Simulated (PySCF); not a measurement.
# GeO (SMILES [O]=[Ge]) at B2PLYP/STO-3G

What is the vertical ionisation energy of GeO at B2PLYP/STO-3G? Input form: a Python script.

The calculation is run with PySCF 2.14.0.

14 further runs of the same task are left out: 6 that didn't finish, 8 set aside as unsound or not needed.

**Experimental background.**

Germanium monoxide is a closed-shell diatomic with ten valence electrons, isovalent with CO and SiO, and it has a short, strong and polar multiple bond.

The equilibrium Ge–O distance in the X ¹Σ⁺ ground state, compiled from spectroscopy, is 1.625 Å [2]. Two other reference works give 1.651 Å [3] and 1.650 Å [4] for the gaseous molecule. These are old values, too long by about 0.03 Å, and the shorter distance is the one to set beside a computed equilibrium geometry.

The harmonic wavenumber ωₑ of the ground state is 986.49 cm⁻¹, also a compiled spectroscopic value [2]. The observed stretching fundamental of ⁷⁴Ge¹⁶O in an inert gas matrix is 973 cm⁻¹ [5]. The two are different quantities: anharmonicity lowers the fundamental by roughly 9 cm⁻¹, and the matrix can shift it further. A harmonic calculation therefore belongs beside ωₑ.

For the strength of the bond, reference works give 669 kJ/mol [6] and, in an older compilation, a dissociation energy of 6.89 eV [7]; on a common scale they differ by about 4 kJ/mol. Both are somewhat higher than the later accepted value of roughly 660 kJ/mol. The polarity of the bond appears in a total dipole moment of 3.282 D for the gaseous molecule [1].

The compiled standard entropy of the gas, 219.91 J/(mol K) [8], is an old value, lower than later tables by about 4 J/(mol K).

Sources

[1] a printed reference work, on electric dipole moments of small molecules
[2] a printed reference work, on spectroscopic constants of ground-state diatomic molecules
[3] a printed reference work, on bond energies and lengths of gaseous monoxides
[4] a printed reference work, on bond properties of heteronuclear diatomic molecules
[5] a printed reference work, on vibrational frequencies of diatomic molecules and radicals
[6] a printed reference work, on melting points, boiling points and bond dissociation energies
[7] a printed reference work, on electron affinities and diatomic molecule dissociation energies
[8] a printed reference work, on germanium electrode potentials and thermodynamic data

This is context; the session makes no direct comparison.

**1. The molecule**

GeO has 2 atoms, charge 0, and is taken as a singlet. SMILES: `[O]=[Ge]`. The shape is that of a PBE0-D4/def2-TZVP optimisation.

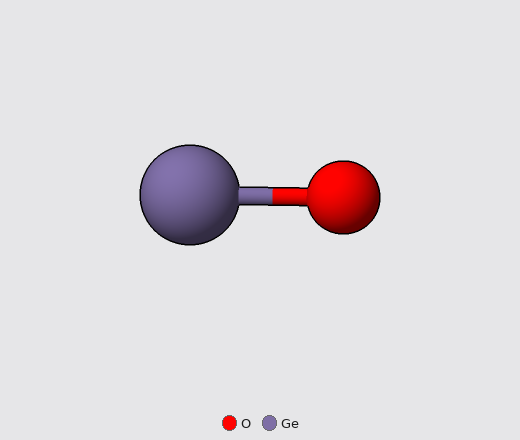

Viewed from a chosen angle; oxygen red, germanium purple.

**2. The energy at B2PLYP/STO-3G**

job.py

```python
# GeO
from pyscf import gto, dft, mp

system = gto.M(
    atom='''
O        0.000000       0.000000      -0.023040
Ge       0.000000       0.000000       1.599530
''',
    spin=0,
    verbose=4,
    max_memory=1860,
    basis='sto-3g',
)

calc0 = dft.RKS(system)
calc0.xc = '0.53*HF + 0.47*B88, 0.73*LYP'
calc0.grids.level = 5
calc0.conv_tol = 1e-10
calc0.kernel()
if not calc0.converged:
    calc0 = calc0.newton().run(calc0.mo_coeff, calc0.mo_occ)

pt = mp.MP2(calc0, frozen=10).run()
e_final = calc0.e_tot + 0.27 * pt.e_corr
print('PT2 part  %.8f' % (0.27 * pt.e_corr))
print(f'total energy: {e_final:.8f} hartree')
```

Launch:

```bash
$ OMP_NUM_THREADS=1 python job.py
```

What it wrote:

```text
PySCF version 2.14.0

[INPUT] num. atoms = 2
[INPUT] num. electrons = 40
[INPUT] charge = 0
[INPUT] spin (= nelec alpha-beta = 2S) = 0
[INPUT] symmetry False subgroup None
[INPUT] Mole.unit = angstrom
[INPUT] Symbol           X                Y                Z      unit          X                Y                Z       unit  Magmom
[INPUT]  1 O      0.000000000000   0.000000000000  -0.023040000000 AA    0.000000000000   0.000000000000  -0.043539289910 Bohr   0.0
[INPUT]  2 Ge     0.000000000000   0.000000000000   1.599530000000 AA    0.000000000000   0.000000000000   3.022673628026 Bohr   0.0

nuclear repulsion = 83.4906142696586
number of shells = 11
number of NR pGTOs = 69
number of NR cGTOs = 23
basis = sto-3g
ecp = {}

******** <class 'pyscf.dft.rks.RKS'> ********
method = RKS
initial guess = minao
damping factor = 0
level_shift factor = 0
DIIS = <class 'pyscf.scf.diis.CDIIS'>
diis_start_cycle = 1
diis_space = 8
diis_damp = 0
SCF conv_tol = 1e-10
SCF conv_tol_grad = None
SCF max_cycles = 50
direct_scf = True
direct_scf_tol = 1e-13
XC library pyscf.dft.libxc version 7.0.0
    S. Lehtola, C. Steigemann, M. J.T. Oliveira, and M. A.L. Marques.,  SoftwareX 7, 1–5 (2018)
XC functionals = 0.53*HF + 0.47*B88, 0.73*LYP
    A. D. Becke.,  Phys. Rev. A 38, 3098 (1988)
    C. Lee, W. Yang, and R. G. Parr.,  Phys. Rev. B 37, 785 (1988)
    B. Miehlich, A. Savin, H. Stoll, and H. Preuss.,  Chem. Phys. Lett. 157, 200 (1989)
radial grids:
    Treutler-Ahlrichs [JCP 102, 346 (1995); DOI:10.1063/1.469408] (M4) radial grids

becke partition: Becke, JCP 88, 2547 (1988); DOI:10.1063/1.454033
pruning grids: <function nwchem_prune>
grids dens level: 5
symmetrized grids: False
atomic radii adjust function: <function treutler_atomic_radii_adjust>
small_rho_cutoff = 0
Set gradient conv threshold to 1e-05
Initial guess from minao.
tot grids = 87720
init E= -2124.21109924543
  HOMO = -0.534686248295946  LUMO = -0.257584004290335  gap/eV = 7.54034
cycle= 1 E= -2126.59395691742  delta_E= -2.38  |g|= 0.594  |ddm|= 1.99
  HOMO = -0.0391374900208723  LUMO = 0.239183503514042  gap/eV = 7.57350
cycle= 2 E= -2125.47781176795  delta_E= 1.12  |g|= 2.06  |ddm|= 2.68
  HOMO = -0.177787475842018  LUMO = 0.143792023346028  gap/eV = 8.75062
cycle= 3 E= -2126.74166706026  delta_E= -1.26  |g|= 0.138  |ddm|= 1.85
  HOMO = -0.203122932942264  LUMO = 0.140579449353603  gap/eV = 9.35262
cycle= 4 E= -2126.74732336987  delta_E= -0.00566  |g|= 0.0218  |ddm|= 0.127
  HOMO = -0.206389145888554  LUMO = 0.13750293743278  gap/eV = 9.35778
cycle= 5 E= -2126.74747503866  delta_E= -0.000152  |g|= 0.000713  |ddm|= 0.0265
  HOMO = -0.206612095092127  LUMO = 0.137686706351553  gap/eV = 9.36885
cycle= 6 E= -2126.74747576599  delta_E= -7.27e-07  |g|= 0.000504  |ddm|= 0.0031
  HOMO = -0.206659033216099  LUMO = 0.137641109264778  gap/eV = 9.36888
cycle= 7 E= -2126.7474759121  delta_E= -1.46e-07  |g|= 2.47e-05  |ddm|= 0.00138
  HOMO = -0.206653410630376  LUMO = 0.137633899923202  gap/eV = 9.36853
cycle= 8 E= -2126.74747591295  delta_E= -8.49e-10  |g|= 1.42e-05  |ddm|= 0.00012
  HOMO = -0.206653830096875  LUMO = 0.137635082350468  gap/eV = 9.36858
cycle= 9 E= -2126.74747591302  delta_E= -7.55e-11  |g|= 8.4e-07  |ddm|= 2.7e-05
  HOMO = -0.206653713875972  LUMO = 0.137635217437478  gap/eV = 9.36858
Extra cycle  E= -2126.74747591302  delta_E= 4.55e-12  |g|= 1.92e-06  |ddm|= 2.96e-06
converged SCF energy = -2126.74747591302

******** <class 'pyscf.mp.mp2.RMP2'> ********
nocc = 10, nmo = 13
frozen orbitals 10
E(RMP2) = -2126.98982025325  E_corr = -0.242344340232681
E(SCS-RMP2) = -2126.97947375594  E_corr = -0.231997842919779
E_corr(same-spin) = -0.0678638831070441
E_corr(oppo-spin) = -0.174480457125637
PT2 part  -0.06543297
total energy: -2126.81290888 hartree
```

Run time: 2.3 s. Hardware: 1 thread of Arm Neoverse V1, shared host; peak memory 0.19 GiB.

**3. The doublet cation, same level**

input.py

```python
from pyscf import gto, dft, mp

mol = gto.M(
    atom='''
O    0.000000   0.000000  -0.023040
Ge   0.000000   0.000000   1.599530
''',
    spin=1,
    basis='sto-3g',
    verbose=3,
    charge=1,
    max_memory=1860,
)

mf = dft.UKS(mol, xc='0.53*HF + 0.47*B88, 0.73*LYP')
mf.conv_tol = 1e-10
mf.grids.level = 5
mf.kernel()
if not mf.converged:
    mf = mf.newton().run(mf.mo_coeff, mf.mo_occ)

pt = mp.MP2(mf, frozen=10).run()
e_tot = mf.e_tot + 0.27 * pt.e_corr
print('PT2 part  %.8f' % (0.27 * pt.e_corr))
print(f'total energy: {e_tot:.8f} hartree')
```

Launch:

```bash
$ OMP_NUM_THREADS=1 python input.py
```

What it wrote:

```text
WARN: HOMO -0.534686248295957 >= LUMO -0.534686248295959

converged SCF energy = -2126.47200427847  <S^2> = 0.78307755  2S+1 = 2.0328084
E(UMP2) = -2126.6566887721  E_corr = -0.184684493627214
E(SCS-UMP2) = -2126.64544839487  E_corr = -0.173444116394102
PT2 part  -0.04986481
total energy: -2126.52186909 hartree
```

It took 4.2 s on 1 thread of Arm Neoverse V1, shared host; peak memory 0.2 GiB.

**4. Results**

At B2PLYP/STO-3G, 10 core orbitals frozen:

| quantity | value |
| --- | --- |
| singlet GeO: total energy | -2126.81291 Eh |
| singlet GeO: dipole moment (SCF part) | 1.10 D |
| singlet GeO: HOMO energy (SCF part's orbitals) | -5.62 eV |
| singlet GeO: LUMO energy (SCF part's orbitals) | 3.75 eV |
| singlet GeO: HOMO–LUMO gap (SCF part's orbitals) | 9.37 eV |
| doublet cation: total energy | -2126.52187 Eh |
| doublet cation: HOMO energy (SCF part's orbitals) (highest over α and β) | -16.19 eV |
| doublet cation: LUMO energy (SCF part's orbitals) (lowest over α and β) | -9.10 eV |
| doublet cation: ⟨S²⟩ | 0.783 |
| vertical ionisation energy (to the doublet cation) | 7.920 eV |

What this shows: Removing an electron at fixed nuclei costs 7.92 eV (764 kJ/mol). The negative HOMO energy of the first species, 5.62 eV, lies 2.30 eV below that difference. In a minimal basis such a difference can be off by several eV, whatever the method.
